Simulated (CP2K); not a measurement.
# S2 (sulfur dimer) at UPBE/TZV2P-MOLOPT-PBE-GTH (core potential)

What is the vertical ionisation energy of S2 (sulfur dimer) at UPBE/TZV2P-MOLOPT-PBE-GTH (core potential)? 

The calculation is run with CP2K 2026.2.

5 further runs of the same task are left out: 3 that didn't finish, 2 set aside as unsound or not needed.

**What is known from experiment.**

Reference works put the equilibrium bond length of gaseous S₂ at 1.889 Å [7] and, rounded, 1.89 Å [8]. The harmonic stretching constant is 725.68 cm⁻¹ for ³²S₂ [7], with 725.6 cm⁻¹ also tabulated [8]; both are harmonic constants, not observed fundamentals. For dissociation into two sulfur atoms, compilations give 102.6 kcal/mol at 298 K [4], a figure that recurs as the S–S bond energy [5], and a D₀ of 4.38 eV [6]. D₀ is counted from the lowest vibrational level to ground-state atoms. A well depth calculated without spin-orbit coupling should therefore exceed it by about 0.09 eV, half from zero-point energy and half from the spin-orbit splitting of the atoms. The compiled enthalpy of formation of the gas is 30.80 ± 0.2 kcal/mol at 0 K [1] and 31.02 kcal/mol at 298.15 K, the latter relative to rhombic sulfur [2]; a third table has 129.03 kJ/mol [3], which falls between them. These enthalpies involve the solid element as well as the molecule, so the dissociation energy is the more direct comparison for a molecular calculation.

The first ionisation energy is compiled as 9.36 eV [9] and 9.4 eV [8], while a photoelectron value of 9.38 eV is quoted from earlier work [10]. The compiled electron affinity is 1.66 eV [11]. Double ionisation was measured by electron-ion coincidence spectroscopy on an effusive vapour from heated HgS, with ion selection used to exclude mercury contamination [10]. Spectra taken at photon energies of 40.81 and 90 eV were very similar and place vertical double ionisation at 27.3 ± 0.8 eV, leading to the ¹Σg⁺ state formed by removing the two outermost πg electrons [10]. By comparison with calculations, the next two dication states were assigned as 1 ³Σu⁺, a weak shoulder with an energy of 28.8 ± 0.8 eV, and 1 ³Δu, a stronger peak near 30.0 ± 0.8 eV [10]. In the charge-separated channel, which yields S⁺ + S⁺, the most prominent feature lies at 30.9 ± 0.8 eV and was identified as 1 ³Πg [10]. The error ranges of neighbouring dication states overlap.

Sources

[1] a printed reference work, on enthalpies of formation of small gas molecules
[2] a printed reference work, on heats and free energies of formation of compounds
[3] a printed reference work, on thermochemical and exergy tables of inorganic chemicals
[4] a printed reference work, on bond dissociation energies of gaseous molecules
[5] a printed reference work, on lone pairs, electronegativity and diatomic bond energies
[6] a printed reference work, on spectroscopic constants of diatomic molecules
[7] a printed reference work, on spectroscopic constants of diatomic molecules
[8] a printed reference work, on atomic polarizabilities and spectroscopic constants of diatomic molecules
[9] a printed reference work, on ionic radii, ionisation potentials and electron affinities
[10] "An experimental and theoretical characterization of the electronic structure of doubly ionised disulfur" (2022, doi:10.1038/s41598-022-16327-8)
[11] a printed reference work, on molecular dipole moments, polarizabilities and electron affinities

This is context; the session makes no direct comparison.

## Step 1: The system as given

S2: 2 atoms, total charge 0, spin state triplet. As SMILES, `S=S`. Geometry: the measured bond length.

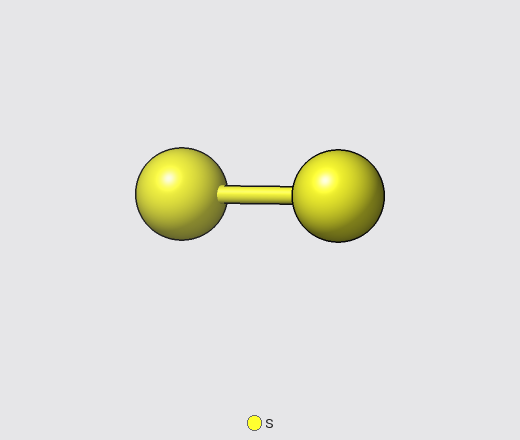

The structure, seen from a chosen angle (sulfur yellow).

## Step 2: The energy at UPBE/TZV2P-MOLOPT-PBE-GTH (core potential)

molecule.xyz reads:

```xyz
2

S      0.000000     0.000000     0.000000
S      0.000000     0.000000     1.889200
```

run.inp reads:

```
&GLOBAL
    PROJECT_NAME run
    RUN_TYPE ENERGY
    PRINT_LEVEL MEDIUM
&END GLOBAL

&FORCE_EVAL
    METHOD QUICKSTEP
    &DFT
        BASIS_SET_FILE_NAME BASIS_MOLOPT_UZH
        POTENTIAL_FILE_NAME POTENTIAL_UZH
        MULTIPLICITY 3
        UNRESTRICTED_KOHN_SHAM T
        &QS
            METHOD GPW
            EPS_DEFAULT 1.0E-10
        &END QS
        ! real-space grids
        &MGRID
            CUTOFF 400
            REL_CUTOFF 50
            NGRIDS 4
        &END MGRID
        &POISSON
            PERIODIC NONE
            POISSON_SOLVER MULTIPOLE
        &END POISSON
        ! self-consistent field
        &SCF
            SCF_GUESS ATOMIC
            EPS_SCF 1.0E-06
            MAX_SCF 50
            &OT
                MINIMIZER DIIS
                PRECONDITIONER FULL_ALL
            &END OT
            &OUTER_SCF
                EPS_SCF 1.0E-06
                MAX_SCF 5
            &END OUTER_SCF
        &END SCF
        ! functional
        &XC
            &XC_FUNCTIONAL PBE
            &END XC_FUNCTIONAL
        &END XC
        ! extra output
        &PRINT
            &MOMENTS
                PERIODIC F
                REFERENCE COM
                MAX_MOMENT 1
            &END MOMENTS
            &MO_CUBES
                NLUMO 5
                NHOMO -1
                WRITE_CUBE F
            &END MO_CUBES
            &HIRSHFELD OFF
            &END HIRSHFELD
        &END PRINT
    &END DFT
    ! structure
    &SUBSYS
        &CELL
            ABC 7 7 8.9
            PERIODIC NONE
        &END CELL
        &TOPOLOGY
            COORD_FILE_NAME molecule.xyz
            COORD_FILE_FORMAT XYZ
            &CENTER_COORDINATES
            &END CENTER_COORDINATES
        &END TOPOLOGY
        &KIND S
            BASIS_SET TZV2P-MOLOPT-PBE-GTH-q6
            POTENTIAL GTH-PBE-q6
        &END KIND
    &END SUBSYS
&END FORCE_EVAL
```

Run with:

```console
$ OMP_NUM_THREADS=1 cp2k.psmp -i run.inp > run.out 2>&1
```

The program printed:

```text
CP2K| version string:                                       CP2K version 2026.2
 CP2K| Input file name                                                   run.inp

 GLOBAL| Basis set file name                                    BASIS_MOLOPT_UZH
 GLOBAL| Potential file name                                       POTENTIAL_UZH
 GLOBAL| Coordinate file name                                       molecule.xyz
 GLOBAL| Method name                                                        CP2K
 GLOBAL| Project name                                                        run
 GLOBAL| Run type                                                         ENERGY
 GLOBAL| FFT library                                                       FFTW3
 GLOBAL| Diagonalization library                                       ScaLAPACK
 GLOBAL| Global print level                                               MEDIUM
 GLOBAL| Total number of message passing processes                             1
 GLOBAL| Number of threads for this process                                    1
 GLOBAL| CPU model name                                                  UNKNOWN

 CELL| Volume [angstrom^3]:                                           436.100000
 CELL| Vector a [angstrom]:       7.000     0.000     0.000   |a| =     7.000000
 CELL| Vector b [angstrom]:       0.000     7.000     0.000   |b| =     7.000000
 CELL| Vector c [angstrom]:       0.000     0.000     8.900   |c| =     8.900000
 CELL| Angle (b,c), alpha [degree]:                                    90.000000
 CELL| Angle (a,c), beta  [degree]:                                    90.000000
 CELL| Angle (a,b), gamma [degree]:                                    90.000000
 CELL| Numerically orthorhombic:                                             YES
 CELL| Periodicity                                                          NONE

 GENERATE|  Preliminary Number of Bonds generated:                             0
 GENERATE|  Achieved consistency in connectivity generation.

 PW_GRID| Information for grid number                                          1
 PW_GRID| Cutoff [a.u.]                                                     40.2
 PW_GRID| spherical cutoff:                                                   NO
 PW_GRID|   Bounds   1              0      49                Points:          50
 PW_GRID|   Bounds   2              0      49                Points:          50
 PW_GRID|   Bounds   3              0      49                Points:          50
 PW_GRID| Volume element (a.u.^3)  0.2354E-01     Volume (a.u.^3)      2942.9487
 PW_GRID| Grid span                                                    HALFSPACE

 DFT| Spin unrestricted (spin-polarized) Kohn-Sham calculation               UKS
 DFT| Multiplicity                                                             3
 DFT| Number of spin states                                                    2
 DFT| Charge                                                                   0
 DFT| Self-interaction correction (SIC)                                       NO
 DFT| Cutoffs: density                                              1.000000E-10
 DFT|          gradient                                             1.000000E-10
 DFT|          tau                                                  1.000000E-10
 DFT|          cutoff_smoothing_range                               0.000000E+00
 DFT| XC density smoothing                                                  NONE
 DFT| XC derivatives                                                          PW

 FUNCTIONAL| PBE:

 QS| Method:                                                                 GPW
 QS| Density plane wave grid type                        NON-SPHERICAL FULLSPACE
 QS| Number of grid levels:                                                    4
 QS| Density cutoff [a.u.]:                                                200.0
 QS| Multi grid cutoff [a.u.]: 1) grid level                               200.0
 QS|                           2) grid level                                66.7
 QS|                           3) grid level                                22.2
 QS|                           4) grid level                                 7.4
 QS| Grid level progression factor:                                          3.0
 QS| Relative density cutoff [a.u.]:                                        25.0
 QS| Interaction thresholds: eps_pgf_orb:                                1.0E-05
 QS|                         eps_filter_matrix:                          0.0E+00
 QS|                         eps_core_charge:                            1.0E-12
 QS|                         eps_rho_gspace:                             1.0E-10
 QS|                         eps_rho_rspace:                             1.0E-10
 QS|                         eps_gvg_rspace:                             1.0E-05
 QS|                         eps_ppl:                                    1.0E-02
 QS|                         eps_ppnl:                                   1.0E-07

 ATOMIC KIND INFORMATION

  1. Atomic kind: S                                     Number of atoms:       2

     Orbital Basis Set                                   TZV2P-MOLOPT-PBE-GTH-q6

       Number of orbital shell sets:                                           1
       Number of orbital shells:                                               9
       Number of primitive Cartesian functions:                                4
[... 114 lines left out ...]
  Step     Update method      Time    Convergence         Total energy    Change
[... 1 line left out ...]
  Decoupling Energy:                                               0.0000369835
[... 1 line left out ...]
  Decoupling Energy:                                               0.0000568943
[... 1 line left out ...]
  Decoupling Energy:                                               0.0000000056
[... 1 line left out ...]
  Decoupling Energy:                                               0.0000227492
[... 1 line left out ...]
  Decoupling Energy:                                               0.0000088886
[... 1 line left out ...]
  Decoupling Energy:                                               0.0000017761
[... 1 line left out ...]
  Decoupling Energy:                                               0.0000003009
[... 1 line left out ...]
  Decoupling Energy:                                               0.0000000107
[... 1 line left out ...]
  Decoupling Energy:                                               0.0000000859
[... 1 line left out ...]
  Decoupling Energy:                                               0.0000000001
[... 1 line left out ...]
  Decoupling Energy:                                               0.0000000000
[... 1 line left out ...]
  Decoupling Energy:                                              -0.0000000000
[... 1 line left out ...]
  Decoupling Energy:                                              -0.0000000000
[... 1 line left out ...]
  Decoupling Energy:                                              -0.0000000000
    14 OT DIIS     0.15E+00    0.9     0.00001422       -20.3882200857 -1.21E-07
  Decoupling Energy:                                              -0.0000000000
    15 OT DIIS     0.15E+00    0.9     0.00000894       -20.3882201146 -2.89E-08
  Decoupling Energy:                                              -0.0000000000
    16 OT DIIS     0.15E+00    0.9     0.00000415       -20.3882201251 -1.05E-08
  Decoupling Energy:                                              -0.0000000000
    17 OT DIIS     0.15E+00    0.9     0.00000204       -20.3882201280 -2.90E-09
  Decoupling Energy:                                              -0.0000000000
    18 OT DIIS     0.15E+00    0.9     0.00000115       -20.3882201287 -6.76E-10
  Decoupling Energy:                                              -0.0000000000
    19 OT DIIS     0.15E+00    0.9     0.00000062       -20.3882201289 -2.22E-10

  *** SCF run converged in    19 steps ***

  Electronic density on regular grids:        -12.0000000000        0.0000000000
  Core density on regular grids:               11.9999999987       -0.0000000013
  Total charge density on r-space grids:       -0.0000000013
  Total charge density g-space grids:          -0.0000000013

  Overlap energy of the core charge distribution:               0.00000001883739
  Self energy of the core charge distribution:                -48.34587040276067
  Core Hamiltonian energy:                                     10.69631392063646
  Hartree energy:                                              21.68790302242878
  Exchange-correlation energy:                                 -4.42656668806759

  Total energy:                                               -20.38822012892564

  outer SCF iter =    1 RMS gradient =   0.62E-06 energy =        -20.3882201289
  outer SCF loop converged in   1 iterations or   19 steps

  Integrated spin density:                                          2.0000000000
  Integrated absolute spin density:                                 2.0677662144
  Ideal and single determinant S**2 :                    2.000000       2.005525

 !-----------------------------------------------------------------------------!
                     Mulliken Population Analysis

 #  Atom  Element  Kind  Atomic population (alpha,beta) Net charge  Spin moment
       1     S        1         3.500000     2.499998     0.000001     1.000002
       2     S        1         3.500000     2.500002    -0.000001     0.999998
 # Total charge and spin        7.000000     5.000000     0.000000     2.000000

 !-----------------------------------------------------------------------------!

 ELECTRIC/MAGNETIC MOMENTS
  Reference Point [Bohr]              6.61404147      6.61404147      8.40928129
  Charges
    Electronic=    -12.00000000    Core=    12.00000000    Total=     0.00000000
  Dipoles are based on the traditional operator.
  Dipole moment [Debye]
    X=  0.9740407E-06 Y= -0.4044810E-05 Z= -0.6131267E-05  Total=      0.0000074

  Eigenvalues of the occupied subspace spin            1
 ---------------------------------------------
      -0.76756080     -0.57101487     -0.35931886     -0.33322741
      -0.33322737     -0.20724912     -0.20724910
 Fermi Energy [eV] :   -5.639535

  Eigenvalues of the occupied subspace spin            2
 ---------------------------------------------
      -0.74625700     -0.52784716     -0.33976059     -0.29801688
      -0.29801681
 Fermi Energy [eV] :   -8.109450

  Using OT eigensolver for additional unoccupied orbitals spin            1
  Lowest Eigenvalues of the unoccupied subspace spin            1
 -----------------------------------------------------
 OT| Eigensolver reached convergence in 159 iterations
      -0.03329336      0.15312042      0.18774580      0.18774582
       0.21864550

  Using OT eigensolver for additional unoccupied orbitals spin            2
  Lowest Eigenvalues of the unoccupied subspace spin            2
 -----------------------------------------------------
 OT| Eigensolver reached convergence in 157 iterations
      -0.15692429     -0.15692428     -0.01604218      0.16619854
       0.21077322

 HOMO - LUMO gap [eV] :    4.733576
 HOMO - LUMO gap [eV] :    3.839323

 ENERGY| Total FORCE_EVAL ( QS ) energy [hartree]            -20.388220128925635

 MEMORY| Estimated peak process memory [MiB]                                 552

 -------------------------------------------------------------------------------
 ----                             MULTIGRID INFO                            ----
 -------------------------------------------------------------------------------
 count for grid        1:            981          cutoff [a.u.]          200.00
 count for grid        2:           3015          cutoff [a.u.]           66.67
 count for grid        3:           1017          cutoff [a.u.]           22.22
 count for grid        4:            363          cutoff [a.u.]            7.41
 total gridlevel count  :           5376

 -------------------------------------------------------------------------------
 -                                                                             -
 -                                T I M I N G                                  -
 -                                                                             -
 -------------------------------------------------------------------------------
 SUBROUTINE                       CALLS  ASD         SELF TIME        TOTAL TIME
                                MAXIMUM       AVERAGE  MAXIMUM  AVERAGE  MAXIMUM
 CP2K                                 1  1.0    0.035    0.035   19.579   19.579
 qs_energies                          1  2.0    0.000    0.000   19.355   19.355
 scf_env_do_scf                       1  3.0    0.000    0.000   17.812   17.812
 scf_env_do_scf_inner_loop           19  4.0    0.001    0.001   16.941   16.941
 qs_ks_update_qs_env                 20  5.0    0.000    0.000   15.030   15.030
 rebuild_ks_matrix                   19  6.0    0.000    0.000   15.028   15.028
 qs_ks_build_kohn_sham_matrix        19  7.0    0.002    0.002   15.028   15.028
 qs_vxc_create                       19  8.0    0.000    0.000   12.564   12.564
 xc_vxc_pw_create                    19  9.0    0.159    0.159   12.564   12.564
 fft_wrap_pw1pw2                    638 10.3    0.010    0.010   10.578   10.578
 fft_wrap_pw1pw2_200                404 11.9    0.060    0.060   10.245   10.245
 xc_rho_set_and_dset_create          19 10.0    0.168    0.168    7.704    7.704
 fft3d_s                            639 12.3    6.910    6.910    6.922    6.922
 xc_pw_derive                       228 11.0    0.002    0.002    6.324    6.324
 xc_functional_eval                  19 11.0    0.000    0.000    4.878    4.878
 -------------------------------------------------------------------------------

 -------------------------------------------------------------------------------
```

Run time: 20 s. Hardware: 1 thread of Arm Neoverse V1, shared host; peak memory 0.54 GiB.

(Continued in part 2 of 2.)
